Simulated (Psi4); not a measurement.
**Br2 (bromine): M06-L/def2-TZVP (sweep point 3)**

What is the energy change on altering one bond length of Br2 (bromine) at M06-L/def2-TZVP (sweep point 3)? 

The results are computed with Psi4 1.11.

**Experimental background.**

Measured properties of the free Br₂ molecule

All values concern gaseous Br₂, and all except those from [15] are compiled in reference works. The equilibrium bond length of the ground state, from molecular spectroscopy, is 228.10 pm [2]. The rotational constants are Bₑ = 0.082107 cm⁻¹ and B₀ = 0.081948 cm⁻¹ [6]. For ⁷⁹Br₂ the harmonic wavenumber ωₑ is 325.321 cm⁻¹ from molecular spectroscopy [2] and 325.26 ± 0.1 cm⁻¹ from resonance Raman scattering of the gas [7]. Another compiled harmonic value is 323.2 cm⁻¹ [8]. The isotopologue matters at this level, since ωₑ of ⁷⁹Br⁸¹Br lies about 2 cm⁻¹ below that of ⁷⁹Br₂.

The spectroscopic dissociation energy D₀ is 1.9707 eV [2]. Spin-orbit coupling stabilises the separated atoms more than the molecule and lowers this energy by roughly 0.3 eV, which is decisive for a calculation that omits it; zero-point motion takes off a further 0.02 eV. At 298 K the bond dissociation energy is given as 46.1 kcal/mol [1] and 193 kJ/mol [3], which agree after conversion.

The formation enthalpy of the gas is 30.91 kJ/mol at 298 K, relative to liquid bromine [4], and 10.922 ± 0.03 kcal/mol at 0 K [5], where the stable element is solid. Both therefore include the cohesion of a condensed phase.

The first ionisation potential is 10.52 eV [12], and the average dipole polarizability is 7.02 × 10⁻²⁴ cm³ [11].

Two Rydberg states were reached from the ground state by (2+1) REMPI in a supersonic jet in helium, at a rotational temperature of about 25 K. The v = 1 level of [²Π₁/₂]c 5d; 0g⁺ was excited at a two-photon energy of about 81405 cm⁻¹ [15]. For the v = 2 level of [²Π₃/₂]c 6d; 0g⁺ the one-photon energy was 40666.5 cm⁻¹ [15], and the transition takes two such photons. These are energies of single vibronic levels, not vertical excitation energies.

Two other bond lengths are 2.284 Å [10] and an average length of 2.286 Å [9]; the equilibrium length above is the one to compare with a calculated energy minimum.

The electron affinity is less certain. It is given as 2.6 eV [14] and 2.53 eV [13], the latter an older value that later measurements place slightly lower.

An absorption maximum of 483 nm is given for ⁷⁹Br₂ [7]. It belongs to the ³Π(0u⁺) component and is not the maximum of the visible band as a whole, which lies near 415 nm.

Sources

[1] a printed reference work, on bond dissociation energies of gaseous molecules
[2] a printed reference work, on vibration-rotation spectra and constants of diatomic molecules
[3] a printed reference work, on chemical bond energies of small molecules
[4] a printed reference work, on standard thermodynamic data and third law
[5] a printed reference work, on enthalpies of formation of small gas molecules
[6] a printed reference work, on rotational constants and moments of inertia of molecules
[7] a printed reference work, on resonance Raman spectroscopy of diatomic species
[8] a printed reference work, on vibrational spectra and constants of diatomic molecules
[9] a printed reference work, on bond lengths and bond energies of small molecules
[10] a printed reference work, on preparation and properties of halogen fluorides
[11] a printed reference work, on average electric dipole polarizabilities of molecules
[12] a printed reference work, on ionic radii, ionisation potentials and electron affinities
[13] a printed reference work, on electron affinities and ionization energies of molecules
[14] a printed reference work, on molecular dipole moments, polarizabilities and electron affinities
[15] "Predissociation Dynamics of Br2 in the [2Π1/2]c5d; 0g+ and [2Π3/2]c6d; 0g+ Rydberg States by Velocity Map Imaging Study" (2022, doi:10.1021/acsomega.2c02921)

The runs below aren't set against these values.

## 1. The structure to begin with

Br2: 2 atoms, total charge 0, spin state singlet. SMILES: `BrBr`. The shape is that of a GFN2-xTB optimisation.

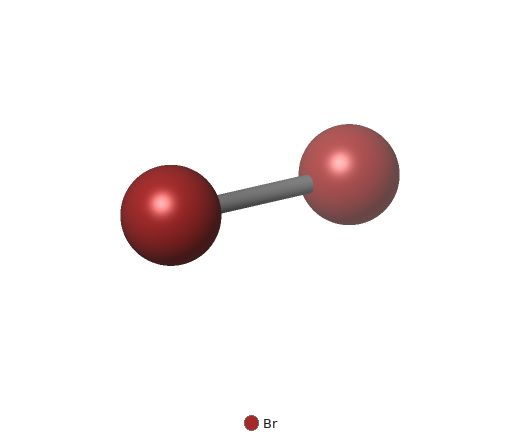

Viewed from a chosen angle; bromine red.

## 2. A single-point energy at M06-L/def2-TZVP (sweep point 3)

Input file calc.inp:

```
memory 1.6 GB

molecule {
  Br     1.83893029    -0.61499247     0.94219855
  Br    -1.83893029     0.61499247    -0.94219855
  units bohr
  symmetry c1
}

set {
  puream               true
  scf_type             pk
  dft_radial_points    99
  dft_spherical_points 590
}

energy("m06-l/def2-TZVP")
```

The run is started by

```sh
psi4 -n 1 calc.inp calc.out
```

calc.out:

```text
[...]
  Running in c1 symmetry.
[...]
  Nuclear repulsion =  284.112838548363641
[...]
  Multiplicity = 1
[...]
  Nalpha       = 35
  Nbeta        = 35
[...]
    Number of basis functions: 96
[...]
   @RKS iter   1: -5147.50421608609486   -2.36166e+00   2.25657e-02 DIIS/ADIIS
[...]
   @RKS iter   7: -5148.11645266755841   -3.46963e-08   2.75769e-07 DIIS
[...]
    Orbital Energies [Eh]
    ---------------------
    Doubly Occupied:
       1A   -482.152492     2A   -482.152486     3A    -62.409269
       4A    -62.409257     5A    -56.117448     6A    -56.117427
       7A    -56.111393     8A    -56.111393     9A    -56.111387
      10A    -56.111387    11A     -8.732066    12A     -8.732051
      13A     -6.510871    14A     -6.510771    15A     -6.490649
      16A     -6.490649    17A     -6.490643    18A     -6.490643
      19A     -2.580735    20A     -2.578626    21A     -2.575437
      22A     -2.575437    23A     -2.574851    24A     -2.574851
      25A     -2.560299    26A     -2.560298    27A     -2.560248
      28A     -2.560247    29A     -0.809838    30A     -0.689642
      31A     -0.401363    32A     -0.334267    33A     -0.334267
      34A     -0.255872    35A     -0.255872
[...]
  @RKS Final Energy: -5148.11645266755841
   => Energetics <=
    Nuclear Repulsion Energy =            284.1128385483636407
    One-Electron Energy =               -7731.3300157957137344
    Two-Electron Energy =                2481.6540262021344461
    DFT Exchange-Correlation Energy =    -182.5533016223423317
    Empirical Dispersion Energy =           0.0000000000000000
    VV10 Nonlocal Energy =                  0.0000000000000000
    Total Energy =                      -5148.1164526675584057
[...]
 Multipole Moments:
 ------------------------------------------------------------------------------------
     Multipole            Electronic (a.u.)      Nuclear  (a.u.)        Total (a.u.)
 ------------------------------------------------------------------------------------
 L = 1.  Multiply by 2.5417464519 to convert [e a0] to [Debye]
 Dipole X            :          0.0000000            0.0000000            0.0000000
 Dipole Y            :          0.0000000            0.0000000            0.0000000
 Dipole Z            :         -0.0000000            0.0000000           -0.0000000
 Magnitude           :                                                    0.0000000
[...]
```

It took 8.1 s on 1 thread of Intel Xeon Platinum 8488C (Sapphire Rapids), shared host; peak memory 0.69 GiB.

## 3. The distorted shape, same level

Input file input.in:

```
memory 1600 mb

molecule geom {
  0 1
  Br     3.67793427    -1.23000951     1.88443489
  Br    -1.83893029     0.61499247    -0.94219855
  units bohr
  symmetry c1
}

set {
  basis def2-TZVP
  puream true
  scf_type pk
  dft_radial_points 99
  dft_spherical_points 590
}

energy("m06-l")
```

The run is started by

```sh
psi4 -n 1 input.in input.out
```

input.out:

```text
[...]
  Running in c1 symmetry.
[...]
  Nuclear repulsion =  189.406029243198986
[...]
  Multiplicity = 1
[...]
  Nalpha       = 35
  Nbeta        = 35
[...]
    Number of basis functions: 96
[...]
   @RKS iter   1: -5147.41516204006439   -2.55117e+00   2.25509e-02 ADIIS/DIIS
[...]
   @RKS iter   7: -5148.03589783495681   -6.24280e-07   8.57107e-07 DIIS
[...]
    Orbital Energies [Eh]
    ---------------------
    Doubly Occupied:
       1A   -482.165543     2A   -482.165540     3A    -62.421769
       4A    -62.421762     5A    -56.130587     6A    -56.130585
       7A    -56.123748     8A    -56.123748     9A    -56.123746
      10A    -56.123746    11A     -8.742644    12A     -8.742631
      13A     -6.523149    14A     -6.523148    15A     -6.500475
      16A     -6.500475    17A     -6.500475    18A     -6.500475
      19A     -2.591627    20A     -2.591613    21A     -2.586437
      22A     -2.586437    23A     -2.586435    24A     -2.586435
      25A     -2.569752    26A     -2.569751    27A     -2.569750
      28A     -2.569750    29A     -0.744140    30A     -0.734972
      31A     -0.331941    32A     -0.300032    33A     -0.300032
      34A     -0.290364    35A     -0.290364
[...]
  @RKS Final Energy: -5148.03589783495681
   => Energetics <=
    Nuclear Repulsion Energy =            189.4060292431989865
    One-Electron Energy =               -7541.3753801869233939
    Two-Electron Energy =                2386.3457209750872607
    DFT Exchange-Correlation Energy =    -182.4122678663197519
    Empirical Dispersion Energy =           0.0000000000000000
    VV10 Nonlocal Energy =                  0.0000000000000000
    Total Energy =                      -5148.0358978349568133
[...]
 Multipole Moments:
 ------------------------------------------------------------------------------------
     Multipole            Electronic (a.u.)      Nuclear  (a.u.)        Total (a.u.)
 ------------------------------------------------------------------------------------
 L = 1.  Multiply by 2.5417464519 to convert [e a0] to [Debye]
 Dipole X            :          0.0000034            0.0000000            0.0000034
 Dipole Y            :          0.0000000            0.0000000            0.0000000
 Dipole Z            :         -0.0000000            0.0000000           -0.0000000
 Magnitude           :                                                    0.0000034
[...]
```

Run time: 7.5 s. Hardware: 1 thread of Intel Xeon Platinum 8488C (Sapphire Rapids), shared host; peak memory 0.67 GiB.

## 4. Summary of results

At M06-L/def2-TZVP (sweep point 3):

| quantity | value |
| --- | --- |
| first shape: total energy | -5148.11645 Eh |
| first shape: dipole moment | 0.00 D |
| first shape: HOMO energy | -6.96 eV |
| first shape: LUMO energy | -3.87 eV |
| first shape: HOMO–LUMO gap | 3.09 eV |
| distorted shape: total energy | -5148.03590 Eh |
| distorted shape: dipole moment | 0.00 D |
| distorted shape: HOMO energy | -7.90 eV |
| distorted shape: LUMO energy | -7.60 eV |
| distorted shape: HOMO–LUMO gap | 0.30 eV |
| energy change with the Br1–Br2 bond stretched from 2.282 to 3.422 Å | 2.192 eV |

**Reading.** With the Br1–Br2 bond stretched from 2.282 to 3.422 Å the energy rises by 2.19 eV (51 kcal/mol). The first shape isn't relaxed at this level, so the change isn't measured from a minimum. A restricted reference can't describe the breaking bond well at this length.
